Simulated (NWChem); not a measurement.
# B3LYP/pcseg-2 run of BH (SMILES [BH])

What is the vertical ionisation energy of BH at B3LYP/pcseg-2? 

Program for the calculation: NWChem 7.3.0.

4 further runs of the same task are left out: 4 set aside as unsound or not needed.

**What is known from experiment.**

The sharpest test is rotational. For ¹¹BH in its ground state, X¹Σ⁺ (v=0), the J=1–0 transition lies at 708309.211 MHz with hyperfine structure removed, uncertain by 9 kHz [5]. It was measured by millimetre-wave spectroscopy with fluorescence detection, in a supersonic beam made by photodissociating diborane in argon [5]. The frequency is close to 2B₀, not B₀ itself.

The same work gives ground-state ¹¹B constants: a quadrupole coupling eq₀Q of −6.43 ± 0.05 MHz and a nuclear spin-rotation constant of 0.410 ± 0.005 MHz [5]. Both test a calculation to about 1%.

Constants for the excited A¹Π (v=0) state come from fitting six components to the optical R(0) line [5] and are much coarser. The ¹¹B quadrupole couplings are eq₀Q = 30 ± 6 MHz and eq₂Q = −27 ± 6 MHz [5], good only for a rough comparison, and the sign and size of eq₂Q depend on the convention used to define it. The nuclear spin–electron orbital constants are 108 ± 11 MHz for ¹¹B and 36 ± 5 MHz for ¹H [5].

Reference works give a bond length of 1.232 Å [4] or 1.233 Å [6], and a harmonic frequency ωₑ of 2366.9 cm⁻¹ [4]. The latter compares directly with a computed harmonic frequency, not with an observed fundamental.

The compiled thermochemistry is looser. The standard enthalpy of formation of the gas is given as 443 ± 8 kJ/mol [1]; an older figure is 449.61 kJ/mol at 298 K [2, 3], with 446.4 kJ/mol at 0 K [3]. The older 298 K figure falls within the uncertainty of the first, so these values cannot separate methods that differ by a few kJ/mol.

The compiled bond enthalpy at 298 K is 79 ± 1 kcal/mol [7], and the atomization energy is 79.1 kcal/mol [8]. Both are old and appear low, since later work gives about 82 kcal/mol.

Zero-point motion, absent from a static calculation, lowers the dissociation energy by roughly 3 kcal/mol and the rotational frequency by roughly 2%.

Sources

[1] a printed reference work, on thermochemical and electrochemical data tables
[2] a printed reference work, on thermochemical data of aluminium and boron compounds
[3] a printed reference work, on gas-phase heats of formation of small molecules
[4] a printed reference work, on ab initio calculations of small molecule properties
[5] "Vibrational branching ratios and hyperfine structure of $^{11}$BH and its suitability for laser cooling" (2014, arXiv:1404.6174)
[6] a printed reference work, on bond force constants and lengths of diatomic molecules
[7] a printed reference work, on ionic radii and diatomic bond strengths tables
[8] a printed reference work, on bond energies and atomization of binary compounds

This is context; the session makes no direct comparison.

## 1. The system as given

The species is BH (2 atoms), meant as a singlet with charge 0. SMILES: `[BH]`. Geometry: the measured bond length.

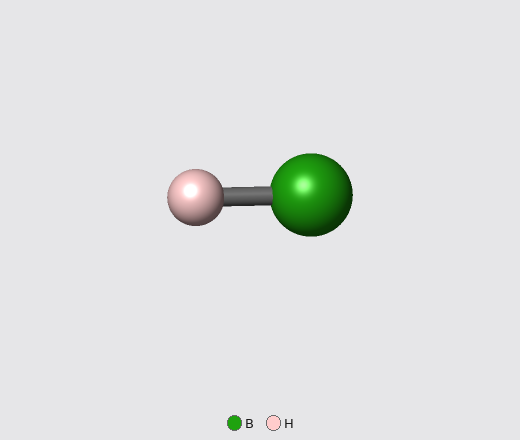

The structure, seen from a chosen angle (boron green, hydrogen pink).

## 2. A single-point energy at B3LYP/pcseg-2

Contents of bh.nw:

```
start bh
title "BH"
memory total 2200 mb

geometry units angstroms noautosym nocenter noautoz
B      0.000000     0.000000     0.000000
H      0.000000     0.000000     1.232400
end

basis spherical bse
* library pcseg-2
end

dft
xc b3lyp
grid fine
convergence energy 1e-08
iterations 100
mulliken
print low
end

task dft energy
```

Command:

```console
$ nwchem bh.nw > bh.out
```

Output:

```text
[...]
 d= 0,ls=0.0,diis     1    -25.2836626795 -2.74D+01  9.09D-03  7.48D-02     0.2
[...]
 d= 0,ls=0.0,diis     7    -25.2997677632 -5.97D-11  1.80D-07  1.87D-12     1.0
         Total DFT energy =      -25.299767763158
      One electron energy =      -37.243679162453
           Coulomb energy =       14.093963911891
    Exchange-Corr. energy =       -4.296990393964
 Nuclear repulsion energy =        2.146937881368
[...]
      Total Density - Mulliken Population Analysis
     ---------------------------------------------
    Atom       Charge   Shell Charges
 -----------   ------   -------------------------------------------------------
    1 B    5     4.96   2.00  0.69  0.79  0.44  0.54  0.43  0.05  0.00  0.02  0.00
    2 H    1     1.04   0.43  0.51  0.07  0.00  0.01  0.00
[...]
```

Run time: 1.6 s. Hardware: 1 thread of Intel Xeon 6975P-C (Granite Rapids), shared host; peak memory 0.11 GiB.

## 3. The doublet cation at the same level

Contents of bh.nw:

```
start bh
memory stack 880 mb heap 220 mb global 1100 mb
charge 1
geometry units atomic noautosym nocenter noautoz
   B      0.00000000     0.00000000     0.00000000
   H      0.00000000     0.00000000     2.32889848
end
basis spherical bse
   * library pcseg-2
end
dft
   xc b3lyp
   mult 2
   grid fine
   convergence energy 1e-08
   iterations 100
   mulliken
   noprint "final vectors analysis"
end
task dft energy
```

Command:

```console
$ nwchem bh.nw > bh.out
```

Output:

```text
[...]
          Wavefunction type:  spin polarized.
          No. of atoms     :     2
          No. of electrons :     5
[...]
          Charge           :     1
          Spin multiplicity:     2
[...]
          AO basis - number of functions:    44
[...]
              XC Information
              --------------
                         B3LYP Method XC Potential
                     Hartree-Fock (Exact) Exchange  0.200
                        Slater Exchange Functional  0.800 local
                    Becke 1988 Exchange Functional  0.720 non-local
              Lee-Yang-Parr Correlation Functional  0.810
                  VWN I RPA Correlation Functional  0.190 local
[...]
 d= 0,ls=0.0,diis     1    -24.9263887405 -2.71D+01  3.81D-03  2.52D-02     0.2
[...]
 d= 0,ls=0.0,diis     7    -24.9431840504 -7.49D-09  3.65D-07  1.26D-10     1.2
[...]
         Total DFT energy =      -24.943184050417
      One electron energy =      -34.966071998466
           Coulomb energy =       11.903143143281
    Exchange-Corr. energy =       -4.027192918339
 Nuclear repulsion energy =        2.146937723108
[...]
      Total Density - Mulliken Population Analysis
     ---------------------------------------------
    Atom       Charge   Shell Charges
 -----------   ------   -------------------------------------------------------
    1 B    5     4.17   2.00  0.71  0.67  0.05  0.46  0.27  0.01  0.00  0.01  0.00
    2 H    1     0.83   0.38  0.40  0.03  0.00  0.02  0.00
[...]
      <S2> =      0.7524 (Exact =     0.7500)
[...]
```

Wall time 1.8 s (1 thread of Intel Xeon 6975P-C (Granite Rapids), shared host); peak memory 0.11 GiB.

## 4. Outcome

Level: B3LYP/pcseg-2.

| quantity | value |
| --- | --- |
| singlet BH: total energy | -25.29977 Eh |
| doublet cation: total energy | -24.94318 Eh |
| doublet cation: ⟨S²⟩ | 0.752 |
| vertical ionisation energy (to the doublet cation) | 9.703 eV |

In words: Removing an electron at fixed nuclei costs 9.70 eV (936 kJ/mol).
